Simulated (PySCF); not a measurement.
**One shape, several levels: CH3 (methyl radical)**

We compute a comparison of 4 runs (UB2PLYP/6-31G, UPBE0/6-31G, USVWN5/6-31G, NEVPT2(7,7)/6-31G) of CH3 (methyl radical). 

Program for the calculation: PySCF 2.14.0.

2 further runs of the same task are left out: 2 set aside as unsound or not needed.

**What is known from experiment.**

The values concern the free radical, except for two hyperfine splittings taken in condensed surroundings.

The adiabatic ionisation energy from ZEKE photoelectron spectroscopy of the gas-phase radical is 9.8380 ± 0.0004 eV, as compiled in [4]. Other reference works give 9.843 eV [5] and 9.84 eV [6] for the first ionisation energy.

The compiled electron affinity is 0.08 ± 0.03 eV [1]. Photoelectron imaging at 3.5 eV of a fragment from photodissociated pyruvate anions gave an adiabatic value of about 0.1 eV; the fragment was identified as CH₃⁻ with the help of a molecular dynamics simulation [2]. This is a consistency check rather than a finer measurement.

The compiled enthalpy of formation at 298 K is 145.7 kJ/mol [7] or 146.7 kJ/mol [8], and a standard value of 145.7 kJ/mol also appears in [9]. At 0 K it is 150.0 kJ/mol [8], the more direct counterpart of a calculation without thermal terms. At 298.16 K the gas has a compiled heat capacity Cp of 9.25 cal/(mol K) and an entropy of 46.38 cal/(mol K) [3].

The compiled H₂C–H dissociation energy is 462 kJ/mol [5], which matches a bond enthalpy near 298 K. A static well depth lies higher by roughly 30 kJ/mol, mainly because the radical loses zero-point energy when the bond breaks.

The radical is planar, with H–C–H angles of 120° [11]. Compiled C–H lengths are 1.074 Å [5], 1.079 Å [11] and 1.091 Å [10]. The last is unusually long against the accepted length of about 1.08 Å, and the other two are not a test at the level of a few thousandths of an ångström.

The isotropic ¹³C coupling, measured by EPR in liquid solution, is 3.85 mT as compiled in [13]. Out-of-plane vibration mixes carbon s character into the singly occupied orbital, so a calculation at the fixed planar geometry should fall below this value.

For CD₃, made by 248 nm photolysis of CD₃CN in a frozen ionic liquid at 50 K, the line separation is 3.3 G, against a quoted literature value of 3.4 G; the lines overlap the signal of another radical [12]. A calculated proton coupling must be divided by about 6.5 before its magnitude is compared.

Sources

[1] a printed reference work, on electron affinities of molecules and radicals
[2] "Photochemistry of the pyruvate anion produces CO2, CO, CH3–, CH3, and a low energy electron" (2022, doi:10.1038/s41467-022-28582-4)
[3] a printed reference work, on ab initio thermochemistry of hydrogen abstraction reactions
[4] a printed reference work, on photoelectron spectroscopy and thermochemistry of reactive organic molecules
[5] a printed reference work, on structure and properties of AH3 type molecules
[6] a printed reference work, on gas-phase proton affinities and ionisation energies
[7] a printed reference work, on hydrocarbon photochemistry in outer planet atmospheres
[8] a printed reference work, on gas-phase enthalpies of formation of atmospheric species
[9] a printed reference work, on standard thermodynamic properties of chemical substances
[10] a printed reference work, on fitting interatomic potentials for hydrocarbons
[11] a printed reference work, on INDO calculated versus experimental small molecule geometries
[12] "EPR Study of Radicals in Irradiated Ionic Liquids and Implications for the Radiation Stability of Ionic Liquid-Based Extraction Systems" (2007, arXiv:physics/0703027)
[13] a printed reference work, on EPR hyperfine couplings of sigma-type organic radicals

The runs below aren't set against these values.

### Step 1. Starting point

CH3 has 4 atoms, charge 0, and is taken as a doublet. SMILES: `[CH3]`. The C1–H3 distance was set to 1.620 Å, away from the relaxed value. At this shape a bond of the SMILES string is far longer than usual.

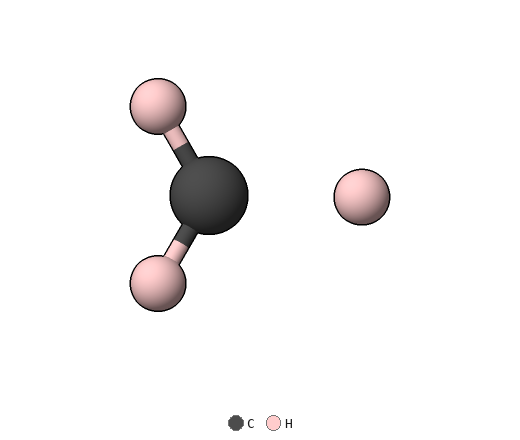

The structure, seen from a chosen angle (carbon dark grey, hydrogen pink).

### Step 2. A single-point energy at UB2PLYP/6-31G (run 1)

Contents of run.py:

```python
from pyscf import gto, dft, mp

mol = gto.Mole()
mol.atom = '''
C    0.441583   0.083797   0.299339
H    0.532783   0.985697   0.886539
H   -0.883200  -0.167600  -0.598700
H    1.233583  -0.650503   0.310739
'''
mol.verbose = 3
mol.charge = 0
mol.basis = '6-31g'
mol.spin = 1
mol.max_memory = 1860
mol.build()

mf = dft.UKS(mol, xc='0.53*HF + 0.47*B88, 0.73*LYP')
mf.conv_tol = 1e-10
mf.grids.level = 5
mf.kernel()
if not mf.converged:
    mf = mf.newton().run(mf.mo_coeff, mf.mo_occ)

pt = mp.MP2(mf, frozen=1).run()
etot = mf.e_tot + 0.27 * pt.e_corr
print('PT2 part  %.8f' % (0.27 * pt.e_corr))
print('Final energy', etot)
```

Run with:

```
OMP_NUM_THREADS=1 python run.py
```

The log of the run:

```text
converged SCF energy = -39.6462576707677  <S^2> = 0.79422722  2S+1 = 2.0437487
E(UMP2) = -39.7519234661504  E_corr = -0.105665795382682
E(SCS-UMP2) = -39.7584762823256  E_corr = -0.112218611557917
PT2 part  -0.02852976
Final energy -39.67478743552105
```

It took 2.8 s on 1 thread of Arm Neoverse V1, shared host; peak memory 0.18 GiB.

### Step 3. The energy at UPBE0/6-31G (run 2)

Contents of calc.py:

```python
from pyscf import gto, dft

mol = gto.M(
    atom=[
    ('C', (0.441583, 0.083797, 0.299339)),
    ('H', (0.532783, 0.985697, 0.886539)),
    ('H', (-0.883200, -0.167600, -0.598700)),
    ('H', (1.233583, -0.650503, 0.310739)),
],
    verbose=3,
    spin=1,
    basis='6-31g',
    charge=0,
    max_memory=1860,
)

ks = dft.UKS(mol, xc='pbe0')
ks.conv_tol = 1e-10
ks.grids.level = 5
ks.kernel()
if not ks.converged:
    ks = ks.newton().run(ks.mo_coeff, ks.mo_occ)

e_final = ks.e_tot
print(f'total energy: {e_final:.8f} hartree')
```

Run with:

```
OMP_NUM_THREADS=1 python calc.py
```

The log of the run:

```text
WARN: HOMO -0.177962289675087 >= LUMO -0.177962289675086

converged SCF energy = -39.6911484228484  <S^2> = 0.7687598  2S+1 = 2.0186726
total energy: -39.69114842 hartree
```

It took 2.5 s on 1 thread of Arm Neoverse V1, shared host; peak memory 0.18 GiB.

### Step 4. The energy at USVWN5/6-31G (run 3)

Contents of job.py:

```python
from pyscf import gto, dft

mol = gto.M(
    atom=[
    ('C', (0.441583, 0.083797, 0.299339)),
    ('H', (0.532783, 0.985697, 0.886539)),
    ('H', (-0.883200, -0.167600, -0.598700)),
    ('H', (1.233583, -0.650503, 0.310739)),
],
    verbose=3,
    spin=1,
    max_memory=1860,
    basis='6-31g',
)

myscf = dft.UKS(mol)
myscf.xc = 'svwn'
myscf.conv_tol = 1e-10
myscf.grids.level = 5
myscf.kernel()
if not myscf.converged:
    myscf = myscf.newton().run(myscf.mo_coeff, myscf.mo_occ)

etot = myscf.e_tot
print('E(%s) = %.9f' % ('SVWN5', etot))
```

Run with:

```
OMP_NUM_THREADS=1 python job.py
```

The log of the run:

```text
converged SCF energy = -39.3382110890075  <S^2> = 0.75909955  2S+1 = 2.0090789
E(SVWN5) = -39.338211089
```

Run time: 1.7 s. Hardware: 1 thread of Arm Neoverse V1, shared host; peak memory 0.13 GiB.

### Step 5. A single-point energy at NEVPT2(7,7)/6-31G (run 4)

Contents of mol.xyz:

```xyz
4

C      0.441583     0.083797     0.299339
H      0.532783     0.985697     0.886539
H     -0.883200    -0.167600    -0.598700
H      1.233583    -0.650503     0.310739
```

Contents of calc.py:

```python
import numpy
from pyscf import gto, scf, mp, mcscf, mrpt

mol = gto.M(
    atom='mol.xyz',
    spin=1,
    charge=0,
    verbose=3,
    max_memory=1860,
    basis='6-31g',
)

hf = mol.ROHF()
hf.conv_tol = 1e-10
hf.kernel()
if not hf.converged:
    hf = hf.newton().run(hf.mo_coeff, hf.mo_occ)

pt = mp.MP2(scf.addons.convert_to_uhf(hf)).run()
noons, natorbs = mcscf.addons.make_natural_orbitals(pt)
print('natural occupations', numpy.round(noons[:40], 4))
cas = mcscf.CASSCF(hf, 7, 7)
cas.fix_spin_(ss=0.75)
cas.natorb = True
cas.kernel(natorbs)
e_pt2 = mrpt.NEVPT(cas).kernel()
etot = cas.e_tot + e_pt2
print('E(%s) = %.9f' % ('NEVPT2', etot))
```

Run with:

```
OMP_NUM_THREADS=1 python calc.py
```

The log of the run:

```text
converged SCF energy = -39.4513167279304
E(UMP2) = -39.5382333116002  E_corr = -0.0869165836697251
E(SCS-UMP2) = -39.5437927269294  E_corr = -0.0924759989989565
natural occupations [1.9999e+00 1.9855e+00 1.9800e+00 1.9629e+00 9.9390e-01 3.3700e-02
 1.3900e-02 1.2600e-02 6.4000e-03 3.7000e-03 3.1000e-03 2.5000e-03
 8.0000e-04 7.0000e-04 4.0000e-04]
CASSCF energy = -39.5345859624065
CASCI E = -39.5345859624065  E(CI) = -13.1361972047881  S^2 = 0.7500000
Sr    (-1)',   E = -0.01753999577159
Si    (+1)',   E = -0.00017244198002
Sijrs (0)  ,   E = -0.00010434369125
Sijr  (+1) ,   E = -0.00017485874049
Srsi  (-1) ,   E = -0.00012416314592
Srs   (-2) ,   E = -0.00898568626534
Sij   (+2) ,   E = -0.00011818698822
Sir   (0)' ,   E = -0.00040241381206
Nevpt2 Energy = -0.027622090394881
E(NEVPT2) = -39.562208053
```

It took 1.4 s on 1 thread of Arm Neoverse V1, shared host; peak memory 0.12 GiB.

### Step 6. Overview of the runs

| run | level | frozen core orbitals | integration grid | energy (Eh) | dipole moment (D) of the reference | HOMO energy (eV) | LUMO energy (eV) | wall time |
| --- | --- | --- | --- | --- | --- | --- | --- | --- |
| 1 | UB2PLYP/6-31G | 1 | 5 | -39.674787 | 0.42 | -8.17 | 0.88 | 2.8 s |
| 2 | UPBE0/6-31G | – | 5 | -39.691148 | 0.38 | -6.68 | -0.92 | 2.5 s |
| 3 | USVWN5/6-31G | – | 5 | -39.338211 | 0.32 | -4.95 | -2.85 | 1.7 s |
| 4 | NEVPT2(7,7)/6-31G | – | – | -39.562208 | 0.48 | – | – | 1.4 s |

### Step 7. Summary of results

| quantity | value |
| --- | --- |
| run 4: total energy | -39.56221 Eh |
| run 4: dipole moment (Hartree–Fock density) | 0.48 D |

What this shows: Over runs 1, 2, 3 the dipole moment (its size) runs from 0.32 D (USVWN5/6-31G) to 0.42 D (UB2PLYP/6-31G). A double hybrid's value is that of its SCF part. Totals of different functionals can't be ranked against each other. All runs together took 8.4 s, the longest 2.8 s.
